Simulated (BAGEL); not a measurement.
# A workflow on BF3 (SMILES FB(F)F)

Wanted: a single-point energy (HF/def2-TZVP), then the energy (NEVPT2(2,2)/def2-TZVP) of BF3. 

The calculation is run with BAGEL 1.2.2.

1 further run of the same task is left out (set aside as unsound or not needed).

**What is known from experiment.**

Boron trifluoride is a planar molecule of $D_{3h}$ symmetry. A compiled B–F distance, obtained from electron diffraction and infrared data, is $1.313$ Å [8].

Compiled vibrational fundamentals for the isotopologue $^{10}$BF$_3$ are $888\ \mathrm{cm^{-1}}$ for $\nu_1$ ($A_1'$), $718\ \mathrm{cm^{-1}}$ for $\nu_2$ ($A_2''$), $1505\ \mathrm{cm^{-1}}$ for $\nu_3$ ($E'$) and $482\ \mathrm{cm^{-1}}$ for $\nu_4$ ($E'$) [6]. In absolute terms the boron mass matters most for $\nu_3$, which lies some $50\ \mathrm{cm^{-1}}$ lower in the more abundant $^{11}$BF$_3$, whereas $\nu_1$ leaves the boron atom at rest and is almost unaffected. Compared with a static calculation, vibrational averaging lengthens the bond by a few thousandths of an ångström, and anharmonicity places the fundamentals about 1–2 % below the harmonic wavenumbers.

The compiled enthalpy of formation of the gas from the elements is $-271.082\ \mathrm{kcal\,mol^{-1}}$ at 0 K [1] and $-1135.95 \pm 0.8\ \mathrm{kJ\,mol^{-1}}$ at 298.15 K [2]. The standard molar entropy of the gas at 298.15 K is given as $254.12\ \mathrm{J\,mol^{-1}\,K^{-1}}$ [5].

Compiled ionisation energies from ultraviolet photoelectron spectroscopy cover four bands. The first, assigned to $1a_2'$, has an adiabatic energy of $15.57 \pm 0.02$ eV and a vertical energy of $15.95 \pm 0.02$ eV [4]. In the same order, the values are $16.30 \pm 0.01$ and $16.67 \pm 0.01$ eV for $1e''$, $16.92 \pm 0.01$ and $17.14 \pm 0.01$ eV for $3e'$, and $18.98 \pm 0.01$ and $19.13 \pm 0.02$ eV for $1a_2''$ [4]. The assignment of the first three bands is disputed: another study gives them to $3e'$, $1a_2'$ and $1e''$, in that order [4]. The gap between adiabatic and vertical energies narrows from $0.38$ eV in the first band to $0.15$ eV in the last.

Vacuum-ultraviolet absorption was measured with synchrotron radiation on gas enriched in $^{10}$B, at pressures up to 101 kPa; the uncertainty of $\pm 0.25$ nm on each peak reflects the spectrometer resolution [3]. The absorption in this range is very weak. Peaks occur at $137.88$, $139.41$ and $140.76$ nm in one band, and at $154.56$, $157.37$ and $159.95$ nm in a second [3]. A third band has peaks at $193.97$, $195.59$, $197.04$, $198.62$, $200.16$, $201.70$ and $203.37$ nm, tentatively read as a vibrational series of a transition that changes the molecular symmetry [3]. Neighbouring peaks in this band are about $0.05$ eV apart; if the reading is right, they mark vibronic levels, and no single one gives the vertical excitation energy. At shorter wavelengths, earlier work quoted in the same paper found its longest-wavelength distinctive feature at 95 nm, with a peak cross section of 45 Mb [3].

The compiled average dipole polarizability of the ground state is $3.31 \times 10^{-24}\ \mathrm{cm^3}$ [7]. This is well above the usual electronic polarizability, about $2.4 \times 10^{-24}\ \mathrm{cm^3}$, and is unsuited to comparison with a purely electronic result.

Compiled nuclear magnetic resonance data give a $^{19}$F shift of $-131$ ppm relative to CFCl$_3$, a $^{11}$B shift of $10$ ppm relative to Et$_2$O·BF$_3$, and a one-bond $^{11}$B–$^{19}$F coupling of $15$ Hz [9].

Sources

[1] a printed reference work, on thermochemical data of barium, beryllium, bismuth, boron compounds
[2] a printed reference work, on standard thermochemical values of elements and compounds
[3] "High-resolution, vacuum-ultraviolet absorption spectrum of boron trifluoride" (2014, arXiv:1410.4737)
[4] a printed reference work, on ultraviolet photoelectron ionization energies of small molecules
[5] a printed reference work, on thermodynamic functions of common elements and compounds
[6] a printed reference work, on vibrational frequencies of planar XY3 molecules and ions
[7] a printed reference work, on average electric dipole polarizabilities of molecules
[8] a printed reference work, on gas-phase structures of small inorganic molecules
[9] a printed reference work, on NMR chemical shifts and coupling constants of heteronuclei

The runs below aren't set against these values.

## Step 1: The system as given

BF3 has 4 atoms, charge 0, and is taken as a singlet. SMILES: `FB(F)F`. The B2–F3 distance was set to 2.098 Å, away from the relaxed value. At this shape a bond of the SMILES string is far longer than usual.

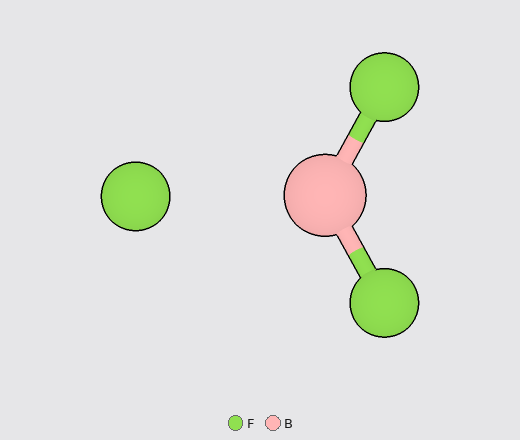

The structure, seen from a chosen angle (fluorine green, boron pink).

## Step 2: A single-point energy at HF/def2-TZVP (density fitting with svp-jkfit) (run 1)

hf.json

```json
{ "bagel": [

{
  "title": "molecule",
  "basis": "def2-tzvp.json",
  "df_basis": "svp-jkfit",
  "angstrom": false,
  "geometry": [
    { "atom": "F", "xyz": [     1.32843211,     1.78543025,     2.66082131 ] },
    { "atom": "B", "xyz": [     0.30070456,     1.38718937,     0.44177261 ] },
    { "atom": "F", "xyz": [    -0.50109868,    -2.31209881,    -0.73627509 ] },
    { "atom": "F", "xyz": [    -0.22605660,     3.30104729,    -1.04103878 ] }
  ]
},

{
  "title": "hf"
},

{
  "title": "print",
  "file": "orbitals.molden",
  "orbitals": true
}

]}
```

The basis set def2-TZVP is read from a file made from the Basis Set Exchange's data (not shown).

The run is started by

```
BAGEL_NUM_THREADS=1 BAGEL hf.json > hf.out
```

Output:

```text
* using 1 threads per process

  ===============================================================
  ===============================================================

  *** Geometry ***

  { "atom" : "F", "xyz" : [      1.328432,      1.785430,      2.660821 ] },
  { "atom" : "B", "xyz" : [      0.300705,      1.387189,      0.441773 ] },
  { "atom" : "F", "xyz" : [     -0.501099,     -2.312099,     -0.736275 ] },
  { "atom" : "F", "xyz" : [     -0.226057,      3.301047,     -1.041039 ] },

  Number of auxiliary basis functions:      306

  Since a DF basis is specified, we compute 2- and 3-index integrals:
    o Being stored without compression. Storage requirement is 0.038 GB

  Number of basis functions:      124
  Number of electrons      :       32

    * METHOD: MOLECULE                             0.14

  *** RHF ***

  === Nuclear Repulsion ===
    95.3333322462

      * DIIS with orbital gradients will be used.

  === RHF iteration (def2-tzvp.json) ===
      0       -322.74955006          0.02784981           0.04
      1       -322.86274594          0.02475239           0.04
      2       -323.15967704          0.00266884           0.04
      3       -323.16356662          0.00095897           0.04
      4       -323.16429908          0.00021306           0.04
      5       -323.16438866          0.00008403           0.04
      6       -323.16440673          0.00002749           0.04
      7       -323.16440823          0.00000541           0.04
      8       -323.16440826          0.00000231           0.04
      9       -323.16440826          0.00000071           0.04
     10       -323.16440827          0.00000017           0.04
     11       -323.16440827          0.00000008           0.04
     12       -323.16440827          0.00000002           0.04
     13       -323.16440827          0.00000001           0.04
    * SCF iteration converged.

    * Permanent dipole moment:
           (   -0.291804,    -1.346030,    -0.428672) a.u.

    * METHOD: HF                                   0.67

    * METHOD: PRINT                                0.04

  ===============================================================
```

Run time: 0.99 s. Hardware: 1 thread of Arm Neoverse V1, shared host; peak memory 0.15 GiB.

## Step 3: The energy at NEVPT2(2,2)/def2-TZVP (density fitting with svp-jkfit) (run 2)

nevpt2.json

```json
{ "bagel" : [

{
  "title" : "molecule",
  "basis" : "def2-tzvp.json",
  "df_basis" : "svp-jkfit",
  "angstrom" : "false",
  "geometry" : [
    { "atom" : "F", "xyz" : [  1.32843211,  1.78543025,  2.66082131 ] },
    { "atom" : "B", "xyz" : [  0.30070456,  1.38718937,  0.44177261 ] },
    { "atom" : "F", "xyz" : [ -0.50109868, -2.31209881, -0.73627509 ] },
    { "atom" : "F", "xyz" : [ -0.22605660,  3.30104729, -1.04103878 ] }
  ]
},
{
  "title" : "hf",
  "charge" : 0
},
{
  "title" : "nevpt2",
  "nstate" : 1,
  "nact" : 2,
  "nclosed" : 15,
  "charge" : 0,
  "active" : [16, 17],
  "maxiter" : 200,
  "natocc" : "true",
  "ncore" : 4
},
{
  "title" : "print",
  "file" : "orbitals.molden",
  "orbitals" : "true"
}

]}
```

The basis set def2-TZVP is read from a file made from the Basis Set Exchange's data (not shown).

The run is started by

```
BAGEL_NUM_THREADS=1 BAGEL nevpt2.json > nevpt2.out
```

Output:

```text
* using 1 threads per process

  ===============================================================
  ===============================================================

  *** Geometry ***

  { "atom" : "F", "xyz" : [      1.328432,      1.785430,      2.660821 ] },
  { "atom" : "B", "xyz" : [      0.300705,      1.387189,      0.441773 ] },
  { "atom" : "F", "xyz" : [     -0.501099,     -2.312099,     -0.736275 ] },
  { "atom" : "F", "xyz" : [     -0.226057,      3.301047,     -1.041039 ] },

  Number of auxiliary basis functions:      306

  Since a DF basis is specified, we compute 2- and 3-index integrals:
    o Being stored without compression. Storage requirement is 0.038 GB

  Number of basis functions:      124
  Number of electrons      :       32

    * METHOD: MOLECULE                             0.14

  *** RHF ***

  === Nuclear Repulsion ===
    95.3333322462

      * DIIS with orbital gradients will be used.

  === RHF iteration (def2-tzvp.json) ===
      0       -322.74955006          0.02784981           0.04
      1       -322.86274594          0.02475239           0.04
      2       -323.15967704          0.00266884           0.04
      3       -323.16356662          0.00095897           0.04
      4       -323.16429908          0.00021306           0.04
      5       -323.16438866          0.00008403           0.04
      6       -323.16440673          0.00002749           0.04
      7       -323.16440823          0.00000541           0.04
      8       -323.16440826          0.00000231           0.04
      9       -323.16440826          0.00000071           0.04
     10       -323.16440827          0.00000017           0.04
     11       -323.16440827          0.00000008           0.04
     12       -323.16440827          0.00000002           0.04
     13       -323.16440827          0.00000001           0.04
    * SCF iteration converged.

    * Permanent dipole moment:
           (   -0.291804,    -1.346030,    -0.428672) a.u.

    * METHOD: HF                                   0.67

    * freezing 4 orbitals
  ---------------------------
      CASSCF calculation
  ---------------------------

    ==== Active orbitals : =====
         Orbital 16
         Orbital 17
    ============================

    * nstate   :      1
    * nclosed  :     15
    * nact     :      2
    * nvirt    :    107
  === CASSCF iteration (def2-tzvp.json) ===

    * Using the second-order algorithm

      0  0      -323.17352590     2.65e-03      0.01

      1  0      -323.19744919     1.80e-03      0.28

      2  0      -323.20775446     2.15e-03      0.34

      3  0      -323.20970779     1.66e-03      0.31

      4  0      -323.21031486     9.80e-04      0.32

      5  0      -323.21050428     5.40e-04      0.31

      6  0      -323.21056035     2.90e-04      0.31

      7  0      -323.21057643     1.54e-04      0.31

      8  0      -323.21058096     8.16e-05      0.32

      9  0      -323.21058223     4.30e-05      0.31

     10  0      -323.21058258     2.27e-05      0.31

     11  0      -323.21058268     1.19e-05      0.31

     12  0      -323.21058271     6.27e-06      0.32

     13  0      -323.21058271     3.30e-06      0.31

     14  0      -323.21058271     1.73e-06      0.32

     15  0      -323.21058272     9.12e-07      0.31

     16  0      -323.21058272     4.80e-07      0.30

     17  0      -323.21058272     2.52e-07      0.29

     18  0      -323.21058272     1.33e-07      0.27

     19  0      -323.21058272     6.97e-08      0.27

     20  0      -323.21058272     3.66e-08      0.27

     21  0      -323.21058272     1.93e-08      0.24

     22  0      -323.21058272     1.01e-08      0.23

     23  0      -323.21058272     5.33e-09      0.20

    * Second-order optimization converged. *

     guess   0:   closed 1.                   open ..

  === FCI iteration ===

      0  0      -323.15549413     1.11e-01      0.00
      1  0      -323.20531099     2.69e-02      0.00
      2  0 *    -323.21058272     4.25e-16      0.00

     * ci vector, state   0, <S^2> = 0.0000
       2.     0.9692467015
       .2    -0.2460911043

  === DF-NEVPT2 calculation ===

    * 3-index integral transformation done
    * assembly done

      NEVPT2 correlation energy:   -0.8085491879      0.46

          (+0)     -0.6711425491
          (+0)'    -0.0449029489
          (+1)     -0.0226123324
          (+1)'    -0.0000000000
          (+2)     -0.0007064270
          (-1)     -0.0636922526
          (-1)'     0.0000000000
          (-2)     -0.0054926778

      NEVPT2 total energy:       -324.0191319032

    * METHOD: NEVPT2                               7.41

    * METHOD: PRINT                                0.04

  ===============================================================
```

Wall time 8.4 s (1 thread of Arm Neoverse V1, shared host); peak memory 0.15 GiB.

## Step 4: Outcome

| quantity | value |
| --- | --- |
| run 1, HF/def2-TZVP: total energy | -323.16441 Eh |
| run 1, HF/def2-TZVP: dipole moment | 3.67 D |
| run 1, HF/def2-TZVP: HOMO energy | -14.72 eV |
| run 1, HF/def2-TZVP: LUMO energy | 0.67 eV |
| run 1, HF/def2-TZVP: HOMO–LUMO gap | 15.39 eV |
| run 2, NEVPT2(2,2)/def2-TZVP: total energy | -324.01913 Eh |
